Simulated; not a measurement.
# An interface of HgTe on CdTe, part 4 of 4

This session takes CdTe and sets out to relax bulk HgTe, strain HgTe to the base's plane, then build the interface, and read its line-up and energy.

DFT r2SCAN, scalar-relativistic, plane waves, PAW. The steps go on from the part before.

## (11) The interface relaxed

The COD entry's cell or inner coordinates are ideal or old and differ from later refinements, so a difference from it is no clean test against experiment.

Contents of input.yaml:

```yaml
crystal:
  lattice:
    - [4.6356458505, 0.0, 0.0]
    - [-2.3178229253, 4.0145870695, 0.0]
    - [13.9069375515, -8.029174139, 22.7607100569]
  atoms:
    - { symbol: Te, position: [0.9560646396, 0.0439353604, 0.0219676802] }
    - { symbol: Cd, position: [0.2062505452, -0.2062505452, 0.0635413941] }
    - { symbol: Te, position: [0.9568082621, 0.0431917379, 0.1882625356] }
    - { symbol: Cd, position: [0.2069941678, -0.2069941678, 0.2298362494] }
    - { symbol: Te, position: [0.9575518847, 0.0424481153, 0.354557391] }
    - { symbol: Cd, position: [0.2077377903, -0.2077377903, 0.3961311048] }
    - { symbol: Te, position: [0.9580639769, 0.0419360231, 0.5209680116] }
    - { symbol: Hg, position: [0.2072256982, -0.2072256982, 0.5630538176] }
    - { symbol: Te, position: [0.9573203543, 0.0426796457, 0.6880064895] }
    - { symbol: Hg, position: [0.2064820756, -0.2064820756, 0.7300922955] }
    - { symbol: Te, position: [0.9565767318, 0.0434232682, 0.8550449675] }
    - { symbol: Hg, position: [0.205738453, -0.205738453, 0.8971307735] }
basis:
  ecutwfc: 500
kpoints:
  mp_grid: { grid: [9, 9, 2] }
hamiltonian:
  xc: r2scan
scf:
  occupations: { method: gaussian, width: 0.1 }
output:
  forces: true
  stress: true
  eigenvalues: true
  populations: true
  write_density: true
  write_potential: true
  elf: true
  volumetric_format: npy
relax:
  adjacent_minimum: "off"
  f_tol: 0.02
  max_steps: 70
  cell: { fix: [a, b, gamma], stress_tol: 0.15 }
```

On the command line:

```
$ dft run input.yaml --threads 4 --pin off --max-ram 10240MiB --backend cpu --events-out ev --progress --plain --runs-dir out
```

Output:

```text
Warning: crystal.symmetry: narrowed to the stabiliser of the k-point mesh — unitary ops 6 → 2; excluded 4 operations that carry a point of the 9×9×2 mesh (shift [0, 0, 0]) off the mesh (the run samples exactly the mesh kpoints.mp_grid names, as under crystal.symmetry.detect: false, and its converged state has the mesh's symmetry, not the crystal's; ε∞, the Born charges and the force constants of a linear response (`dielectric:` by the response, `phonons.method: dfpt`) are averaged over those of the crystal's operations that the state keeps within a tolerance, where `mesh_tensors`, `unaveraged_element` or `gamma_mean_max_change_ev_ang2` stands beside them; a row that `dielectric.field_direction` solves alone is averaged likewise, with nothing beside; a Γ-centred mesh of equal divisions is mapped onto itself by every operation and keeps the whole group, as does a half-shifted one under kpoints.further_shifts: images)
Warning: RAYON_NUM_THREADS=4 ignored (pool sized by the plan → 4); use --threads N
Engine: dft, aarch64-unknown-linux-gnu
Pseudopotentials: kind: paw
Pseudopotential: Te, paw, valence charge 16, recommended cutoff 500 eV (meta_gga), Te.paw
Pseudopotential: Cd, paw, valence charge 20, recommended cutoff 500 eV (meta_gga), Cd.paw
Pseudopotential: Hg, paw, valence charge 20, recommended cutoff 500 eV (meta_gga), Hg.paw
Functional definition: r2SCAN
  parameter k0 = 0.174
  parameter k1 = 0.065
  parameter a1 = 4.9479
  exchange = r2scan_x(k0 = k0, k1 = k1, a1 = a1)
  correlation = r2scan_c
Crystal: 12 atoms, lattice volume = 423.581 Å³
Basis set: ecut = 500 eV, 10865 PW (Γ), exchange–correlation on 144×144×864 points (64 copies of the dense FFT grid, shifted against one another)
Bands: 130, of which v1, the nominal top of the filled ones, is band 108 counted from 1 (107 counted from 0)
Symmetry: 2 space group operations
k-points: 50 of 162 (time reversal used)
Non-local potential: Te, projectors of the file, l = 0: 2, l = 1: 2, l = 2: 2, l = 3: 2
Non-local potential: Cd, projectors of the file, l = 0: 3, l = 1: 2, l = 2: 2, l = 3: 1
Non-local potential: Hg, projectors of the file, l = 0: 3, l = 1: 2, l = 2: 2, l = 3: 1
PAW form: soft (Blöchl's): semilocal exchange-correlation on the pseudo side does not see the compensation charge
PAW frozen core: Te, regenerated for the run's functional (the file was generated under x = pbe(κ = 0.804, μ = 0.2195149727645171), c = pbe(β = 0.06672455060314922))
PAW frozen core: Cd, regenerated for the run's functional (the file was generated under x = pbe(κ = 0.804, μ = 0.2195149727645171), c = pbe(β = 0.06672455060314922))
PAW frozen core: Hg, regenerated for the run's functional (the file was generated under x = pbe(κ = 0.804, μ = 0.2195149727645171), c = pbe(β = 0.06672455060314922))
PAW one-centre angular grid: Te, 590 points (default); XC on 160 Gauss nodes
PAW one-centre angular grid: Cd, 590 points (default); XC on 160 Gauss nodes
PAW one-centre angular grid: Hg, 590 points (default); XC on 160 Gauss nodes
Initial density: superposition of atomic densities (neutral atoms: chi_scale 0, normalization atom), corrected by the library's trained network
Initial wavefunctions: pseudopotential atomic-orbital guess
Functional: x = r2scan, c = r2scan; τ floored in thin density (d = 2e-4 eV/Å³)
SCF iter   1: F=—  HF=-108261.513010 eV  |F-HF|=—  |Δ(HF+E_count)|=         —  Δρ=5.24e-3  dr2=8.90e-2  dr2_τ=7.90e-2  ethr=1.77e-3  ⟨swp⟩=6.3  Hψ=24055  notcnv=0  defer=161
preconditioner: auto → LDOS  [insulator: Δε(μ)=0.506 eV  Ē_g=11.225 eV  σ=0.100 eV  W_gap=0.64  n_scr=94 (ndim 8)  ℏωp=18.7 eV  f_vac=0.198  D(μ)=0.25/eV (n_scr^D=2)  ε∞_Penn≈3.8  β→1.0]
SCF iter   2: F=—  HF=-108261.578613 eV  |F-HF|=—  |Δ(HF+E_count)|=   6.56e-2  Δρ=4.74e-3  dr2=1.39e-1  dr2_τ=1.10e-2  ethr=4.12e-5  ⟨swp⟩=2.5  Hψ=13376  notcnv=0  defer=742
preconditioner: auto → Resta (q_TF=auto, 2.439 Å⁻¹)  ε∞=3.9  [insulator: Δε(μ)=0.135 eV  Ē_g=11.087 eV  σ=0.100 eV  W_gap=0.62  n_scr=94 (ndim 8)  ℏωp=18.7 eV  f_vac=0.194  D(μ)=0.16/eV (n_scr^D=0)  ε∞_Penn≈3.9  β→0.5]
SCF iter   3: F=—  HF=-108261.532548 eV  |F-HF|=—  |Δ(HF+E_count)|=   4.61e-2  Δρ=1.33e-3  dr2=2.98e-3  dr2_τ=4.19e-4  ethr=4.12e-5  ⟨swp⟩=2.0  Hψ=10488  notcnv=0  defer=742
SCF iter   4: F=—  HF=-108261.534109 eV  |F-HF|=—  |Δ(HF+E_count)|=   1.56e-3  Δρ=2.03e-4  dr2=4.03e-4  dr2_τ=2.14e-5  ethr=1.38e-6  ⟨swp⟩=3.0  Hψ=13472  notcnv=0  defer=739
SCF iter   5: F=—  HF=-108261.534152 eV  |F-HF|=—  |Δ(HF+E_count)|=   4.36e-5  Δρ=8.88e-5  dr2=5.76e-5  dr2_τ=1.64e-6  ethr=1.86e-7  ⟨swp⟩=2.0  Hψ=8128  notcnv=0  defer=739
SCF iter   6: F=—  HF=-108261.534093 eV  |F-HF|=—  |Δ(HF+E_count)|=   5.93e-5  Δρ=3.02e-5  dr2=1.64e-5  dr2_τ=3.77e-7  ethr=2.67e-8  ⟨swp⟩=2.0  Hψ=8535  notcnv=0  defer=737
SCF iter   7: F=—  HF=-108261.534093 eV  |F-HF|=—  |Δ(HF+E_count)|=   3.14e-7  Δρ=1.17e-5  dr2=1.18e-6  dr2_τ=4.68e-8  ethr=7.61e-9  ⟨swp⟩=3.0  Hψ=9897  notcnv=0  defer=737
SCF iter   8: F=—  HF=-108261.534093 eV  |F-HF|=—  |Δ(HF+E_count)|=   1.24e-7  Δρ=4.37e-6  dr2=1.53e-7  dr2_τ=4.93e-9  ethr=5.46e-10  ⟨swp⟩=2.0  Hψ=10751  notcnv=0  defer=737
SCF iter   9: F=-108261.534093 eV  HF=-108261.534093 eV  |F-HF|=3.91e-8  |Δ(HF+E_count)|=   7.53e-8  Δρ=1.63e-6  dr2=5.59e-8  dr2_τ=4.31e-10  ethr=4.63e-11  ⟨swp⟩=15.5  Hψ=48473  notcnv=0
SCF 1 converged in 9 iterations: F = -108261.534093 eV  dr2 = 5.59e-8
relax step   1: F+E_penalty+E_count = -108261.53409291 eV  Δ(F+E_penalty+E_count) = +0.000e0 eV  max|allowed force component| = 4.417e-2 eV/Å  Δτ_max = 0.0000 Å  P = +0.086 GPa  Ω = 423.581 Å³  fix = [a, b, gamma]  reactions: a +0.115, b +0.115 GPa; gamma -0.067 GPa/rad  (9 SCF iters, dr2 threshold 1.00e-7 eV, accepted)
[... 15 lines left out ...]
relax step   2: F+E_penalty+E_count = -108261.53396754 eV  Δ(F+E_penalty+E_count) = +1.254e-4 eV  max|allowed force component| = 4.670e-2 eV/Å  Δτ_max = 0.0147 Å  P = +0.079 GPa  Ω = 423.660 Å³  energy of the carried Pulay correction = -1.655e-5 eV  fix = [a, b, gamma]  (9 SCF iters, dr2 threshold 1.22e-7 eV, rejected (line search))
[... 14 lines left out ...]
relax step   3: F+E_penalty+E_count = -108261.53437621 eV  Δ(F+E_penalty+E_count) = -2.833e-4 eV  max|allowed force component| = 2.435e-3 eV/Å  Δτ_max = 0.0059 Å  P = +0.083 GPa  Ω = 423.619 Å³  energy of the carried Pulay correction = -7.993e-6 eV  fix = [a, b, gamma]  reactions: a +0.122, b +0.122 GPa; gamma -0.071 GPa/rad  (10 SCF iters, accepted)
[... 9 lines left out ...]
relax step   4: F+E_penalty+E_count = -108261.53438461 eV  Δ(F+E_penalty+E_count) = -8.402e-6 eV  max|allowed force component| = 2.428e-3 eV/Å  Δτ_max = 0.0000 Å  P = +0.083 GPa  Ω = 423.619 Å³  fix = [a, b, gamma]  reactions: a +0.122, b +0.122 GPa; gamma -0.071 GPa/rad  stress off target by 2.99e-3 GPa on what of the cell is left free  SCF on the basis re-selected at this cell (its energy is not comparable with the rows above)  (4 SCF iters)
basis re-selected at this cell: Δ(F+E_penalty+E_count) = -8.402e-6 eV, ΔP = +0.000 GPa vs the last step (what re-selecting the basis moved, of the pressure what is left beyond the Pulay correction that the steps carried, after the strain that the cell walked since its last selection, with what the two solves' SCF thresholds leave and, on support functions, any second-order correction that the steps lacked; it is no measure of the basis error at this ecutwfc). This SCF's stress stands 2.99e-3 GPa from its target on what of the cell is left free (relax.cell.stress_tol is 1.50e-1 GPa) and its largest allowed force component is 2.43e-3 eV/Å (relax.f_tol is 2.00e-2 eV/Å): within both
SCF converged after 4 iterations
Free energy (F): -108261.534385 eV
Harris-Foulkes:  -108261.534385 eV  (|F-HF|=6.26e-10)
Internal energy: -108261.533337 eV  (E = F + TS)
E sigma→0 (E₀):  -108261.533861 eV
Entropy (-TS):   -0.001048 eV (-0.087 meV/atom)
Fermi energy:    7.442232 eV
--- Per-component energies (eV) ---
  E_band       = -5004.970727
  E_kinetic    = 4404.055402
  E_local      = -31216.258952  (includes V_loc(G=0)·N_el)
  E_nonlocal   = -1534.937875
  E_hartree    = 15438.610733
  E_xc         = -1817.102479
  E_vxc        = -2273.450821  (∫ρ·V_xc dr)
  E_paw        = -70352.934443  (= ΣΔE_a)
  E_vpaw       = -5415.321185  (= ΣTr[D̂ρ^β])
  E_aug_tail   = 0.000925  (compensation charges beyond the density's cutoff)
  E_vtau       = 153.720485  (kinetic-family band-sum trace: ∫τ·v_τ [+ j·A + Jᵃ·Aᵃ] dr)
  E_ewald      = -23182.534687
  E_core_change = -0.431962  (= ΣΔE_core)
  E_smearing   = -0.001048  (= −TS)
  E_closure    = -0.000000  (closes the sum)
  Σ components = -108261.534385   (vs F -108261.534385, Δ=0.00e0)
--- Forces (eV/Å), atoms counted from 1 ---
  atom   1  Te    -0.00000263     0.00000152     0.00041470
  atom   2  Cd     0.00000109    -0.00000063     0.00000827
  atom   3  Te    -0.00000176     0.00000102     0.00027107
  atom   4  Cd     0.00000170    -0.00000098    -0.00097901
  atom   5  Te    -0.00000165     0.00000095     0.00077419
  atom   6  Cd     0.00000105    -0.00000061    -0.00118860
  atom   7  Te    -0.00001064     0.00000614     0.00118792
  atom   8  Hg     0.00001235    -0.00000713    -0.00107966
  atom   9  Te    -0.00001150     0.00000664     0.00137897
  atom  10  Hg     0.00001169    -0.00000675    -0.00170145
  atom  11  Te    -0.00001091     0.00000630     0.00242728
  atom  12  Hg     0.00001121    -0.00000647    -0.00152358
  max |Σ_I F_I| component: 9.90e-6 eV/Å
--- Stress (GPa, compression-positive) ---
        0.122366       0.000096       0.000035
        0.000096       0.122477      -0.000020
        0.000035      -0.000020       0.002986
  P = ⅓ Tr σ = 0.0826 GPa (0.826 kbar)
--- Band table (eV; the first three rows and the last of 50) ---
  k-point 0: bands = ["-109.5954", "-109.5926", "-109.5851", "-97.8452", "-97.8429", "-97.8308", "-57.9981", "-57.9965", "-57.9965", "-57.9954", "-57.9948", "-57.9948", "-57.9831", "-57.9825", "-57.9825", "-57.4400", "-57.4400", "-57.4399", "-57.4390", "-57.4371", "-57.4371", "-57.4316", "-57.4316", "-57.4279", "-29.9568", "-29.9566", "-29.9566", "-29.9527", "-29.9522", "-29.9522", "-29.9475", "-29.9475", "-29.9433", "-29.9432", "-29.8910", "-29.8909", "-29.8655", "-29.8651", "-29.8651", "-29.7432", "-29.7313", "-29.7313", "-29.7117", "-29.7117", "-29.6833", "-29.6826", "-29.6826", "-29.6746", "-29.6738", "-29.6738", "-29.6728", "-29.6728", "-29.6641", "-29.6641", "-4.5347", "-4.3724", "-4.2629", "-4.1261", "-4.0684", "-3.9556", "-1.4476", "-1.4476", "-1.4217", "-1.4217", "-1.4080", "-1.4017", "-1.4017", "-1.2485", "-1.2128", "-1.2128", "-1.2048", "-1.2048", "-1.1926", "-1.1926", "-1.0066", "0.0977", "0.0977", "0.1255", "0.1498", "0.1498", "0.1852", "0.1852", "0.3206", "0.5821", "0.5822", "0.5850", "0.5850", "0.5944", "0.5944", "0.6764", "2.3633", "3.3738", "3.4572", "5.2686", "5.3124", "6.3456", "6.3456", "6.5372", "6.5372", "6.6514", "6.6514", "6.9081", "6.9081", "7.0675", "7.0675", "7.2447", "7.3583", "7.3583", "7.4518", "8.4767", "8.4931", "8.9816", "9.2839", "9.2949", "12.1020", "12.1102", "12.1232", "12.1233", "12.1239", "12.4615", "12.4615", "12.4675", "12.4675", "12.6782", "12.6782", "12.8025", "12.8025", "12.9044", "12.9044", "13.5774"]
[... 3 lines left out ...]
--- Relaxed structure (3 steps of the walk, 2 accepted, 1 SCFs on fresh bases) ---
  F+E_penalty+E_count = -108261.53438461 eV   max|allowed force component| = 2.428e-3 eV/Å   (the final SCF, on the basis selected at the relaxed cell)
  cell:  # Å, volume = 423.6193 Å³
    - [4.635645850487012, 4.272557780142702e-11, 1.4918181978068324e-5]
    - [-2.317822925256504, 4.014587069462168, -1.4918176886264381e-5]
    - [13.907010798659474, -8.029216428142483, 22.76280436118016]
  atoms:
    - { symbol: Te, position: [0.9558052526052392, 0.044194747394760946, 0.02209695550105718] }
    - { symbol: Cd, position: [0.20642910853099705, -0.20642910853099716, 0.06345177257137613] }
    - { symbol: Te, position: [0.9565754333578625, 0.04342456664213734, 0.1883787881241414] }
    - { symbol: Cd, position: [0.20663612073645038, -0.20663612073645066, 0.23001514782512375] }
    - { symbol: Te, position: [0.9570527455052649, 0.04294725449473502, 0.3548069535786134] }
    - { symbol: Cd, position: [0.20736724926352346, -0.20736724926352412, 0.39631639699674603] }
    - { symbol: Te, position: [0.9579218771200566, 0.042078122879942725, 0.5210393573459061] }
    - { symbol: Hg, position: [0.20716325831399063, -0.20716325831399152, 0.5630855997905697] }
    - { symbol: Te, position: [0.9576063403379482, 0.04239365966205155, 0.6878635067954928] }
    - { symbol: Hg, position: [0.20693460512930528, -0.20693460512930617, 0.7298663471732431] }
    - { symbol: Te, position: [0.9570679893102072, 0.04293201068979191, 0.8547991125579999] }
    - { symbol: Hg, position: [0.20625459918914735, -0.20625459918914824, 0.8968727720397327] }
--- Löwdin populations: 12 sites ---
  site symbol       q [e]
     0     Te     16.9196
     1     Cd     18.8282
     2     Te     16.9704
     3     Cd     18.8276
     4     Te     16.9696
     5     Cd     18.8284
     6     Te     16.8099
     7     Hg     19.0147
     8     Te     16.7552
     9     Hg     19.0168
    10     Te     16.7553
    11     Hg     19.0167
  spilling = 0.005961 (of n_electrons = 216.000000)
```

Wall time 14 min (4 threads of Arm Neoverse V1, shared host); peak memory 3.9 GiB.

The steps of the relaxation:

```csv
step,energy from step 1 (eV/cell),largest force component (eV/Å),pressure (GPa),volume (Å³)
1,0.0000,0.0442,0.09,423.58
2,0.0001,0.0467,0.08,423.66
3,-0.0003,0.0024,0.08,423.62
4,-0.0003,0.0024,0.08,423.62
```

Step 1 is the start. Step 4 repeats the geometry before it on a plane-wave basis chosen anew for that cell, so its energy need not be comparable with the rows above. Step 2 was tried and not accepted.

|  | before | after | change |
| --- | --- | --- | --- |
| a (Å) | 4.636 | 4.636 | 0.0 % |
| b (Å) | 4.636 | 4.636 | 0.0 % |
| c (Å) | 27.855 | 27.857 | 0.0 % |
| volume (Å³/atom) | 35.30 | 35.30 | 0.0 % |
| shortest distance (Å) | 2.839 | 2.837 | -0.1 % |
| space group (0.01 Å) | P3m1 | P3m1 | same |

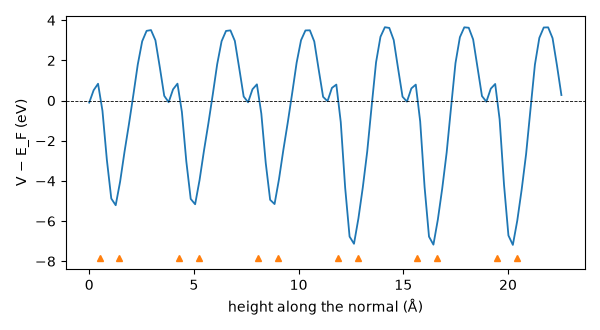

Plane-averaged electrostatic potential energy of an electron across the stack, counted from the Fermi level; triangles mark the atomic planes.

By site:

```
atom  Löwdin electrons
 Te1             16.92
 Cd2             18.83
 Te3             16.97
 Cd4             18.83
 Te5             16.97
 Cd6             18.83
 Te7             16.81
 Hg8             19.01
 Te9             16.76
Hg10             19.02
Te11             16.76
Hg12             19.02
```

The Löwdin counts miss 1.29 of the 216 electrons, which the atomic orbitals do not span, so they are no charges.

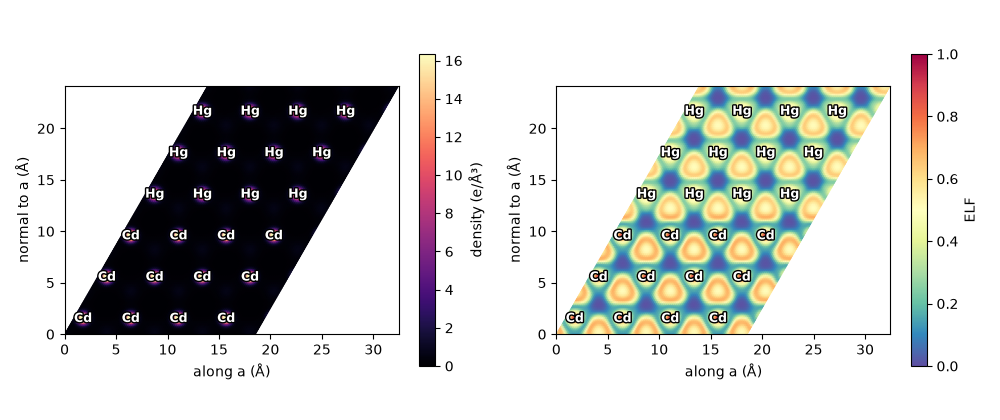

Density (left) and ELF (right) in a lattice plane of the grid's cell (edges 4.64 and 27.86 Å, at 0.793 of the third edge), which holds Cd and Hg. Only atoms in the plane are labelled; the density scale stops at 16.34 e/Å³. Both are smooth fields of the valence electrons: close to the nuclei they are not physical.

Outside the cores ELF peaks at 0.70 beside Te, off the lines to its neighbours, 1.3 Å from Te; 0.70 on the Te–Cd line, 1.3 Å from Te; 0.64 on the Te–Hg line, 1.3 Å from Te.

## (12) Changing settings: occupations.method tetrahedron, width left out

Contents of input.yaml:

```yaml
crystal:
  lattice:
    - [4.6356458505, 0.0, 1.49182e-05]
    - [-2.3178229253, 4.0145870695, -1.49182e-05]
    - [13.9070107987, -8.0292164281, 22.7628043612]
  atoms:
    - { symbol: Te, position: [0.9558052526, 0.0441947474, 0.0220969555] }
    - { symbol: Cd, position: [0.2064291085, -0.2064291085, 0.0634517726] }
    - { symbol: Te, position: [0.9565754334, 0.0434245666, 0.1883787881] }
    - { symbol: Cd, position: [0.2066361207, -0.2066361207, 0.2300151478] }
    - { symbol: Te, position: [0.9570527455, 0.0429472545, 0.3548069536] }
    - { symbol: Cd, position: [0.2073672493, -0.2073672493, 0.396316397] }
    - { symbol: Te, position: [0.9579218771, 0.0420781229, 0.5210393573] }
    - { symbol: Hg, position: [0.2071632583, -0.2071632583, 0.5630855998] }
    - { symbol: Te, position: [0.9576063403, 0.0423936597, 0.6878635068] }
    - { symbol: Hg, position: [0.2069346051, -0.2069346051, 0.7298663472] }
    - { symbol: Te, position: [0.9570679893, 0.0429320107, 0.8547991126] }
    - { symbol: Hg, position: [0.2062545992, -0.2062545992, 0.896872772] }
basis:
  ecutwfc: 500
kpoints:
  mp_grid: { grid: [9, 9, 2] }
hamiltonian:
  xc: r2scan
scf:
  occupations: { method: tetrahedron }
output:
  forces: true
  eigenvalues: true
  stress: true
```

On the command line:

```
$ dft run input.yaml --threads 4 --pin off --max-ram 10240MiB --backend cpu --events-out ev --progress --plain --runs-dir out
```

Output (excerpt; [...] marks lines left out):

```text
Warning: output.forces, output.stress, relax.cell or npt_langevin: where a Kohn–Sham band that disperses or a degenerate level is filled in part under the method tetrahedron, the forces or the stress that this run publishes need not agree with its energy (scf.occupations.method in the [...]
Warning: 4 symmetry operations that the atoms keep within the bar at which the run's group was sought (crystal.symmetry.tolerance 1.0e-5, or twice it) were not taken beside the 2 unitary ones that the detection took (of a slab, those that keep its plane). If the more symmetric cell is [...]
Warning: RAYON_NUM_THREADS=4 ignored (pool sized by the plan → 4); use --threads N
[...]
E sigma→0 (E₀):  -108261.533904 eV
Fermi energy:    7.361079 eV
[...]
--- Forces (eV/Å), atoms counted from 1 ---
  atom   1  Te    -0.00000281     0.00000162     0.00127369
  atom   2  Cd     0.00000119    -0.00000069    -0.00123289
  atom   3  Te    -0.00000189     0.00000109     0.00060832
  atom   4  Cd     0.00000170    -0.00000098    -0.00091512
  atom   5  Te    -0.00000181     0.00000105     0.00040089
  atom   6  Cd     0.00000094    -0.00000054    -0.00011296
  atom   7  Te    -0.00001163     0.00000672    -0.00069197
  atom   8  Hg     0.00001359    -0.00000784     0.00076610
[...]
--- Stress (GPa, compression-positive) ---
        0.118021       0.000094       0.000037
        0.000094       0.118130      -0.000021
        0.000037      -0.000021      -0.003109
  P = ⅓ Tr σ = 0.0777 GPa (0.777 kbar)
--- Band table (eV; the first three rows and the last of 50) ---
[...]
```

Run time: 2.5 min. Hardware: 4 threads of Arm Neoverse V1, shared host; peak memory 3.8 GiB.

```
    run     ending       energy change  pressure (GPa)  gap (eV)  force (eV/Å)  cycles     time
step 11  converged                   0             0.1      0.09          0.00       -   14 min
variant  converged  0.0 meV/atom (σ→0)             0.1      0.09          0.00       8  2.5 min
```

Changing the smearing hardly moves the energy: 0.0 meV/atom.

The plane's vectors are held, so a pressure remains.

## (13) Line-up and energies

```
                                      quantity                value
distance across the interface (one of the two)               2.84 Å
  slope of the mean potential in base and film  -0.001, +0.001 eV/Å
                excess energy, both interfaces            0.01 J/m²
```

## (14) What came out

This closing draws on all 4 parts.

| quantity | value |
| --- | --- |
| strain of the film in the plane (xx, yy) | -0.2 %, -0.2 % |
| strain energy of the film | 1 meV/atom |
| excess energy, both interfaces | 0.01 J/m² |

**Reading.** One of the two crystals has no gap at this level and strain. Whether it is a true metal or a gap closed by the functional was not tested, so no barrier is read. The excess energy is about zero within the accuracy of these runs. A small gap on a finite set of k points may hide a crossing between them. These runs have no spin-orbit coupling; with Hg, Te it would split and shift bands. Against the measured lattice constant a of HgTe, 6.4623 Å (300 K; a printed reference work, data compilation), the calculated 6.572 Å is off by +1.7 %. That is the cell relaxed with r2SCAN. The calculation is for a static lattice.
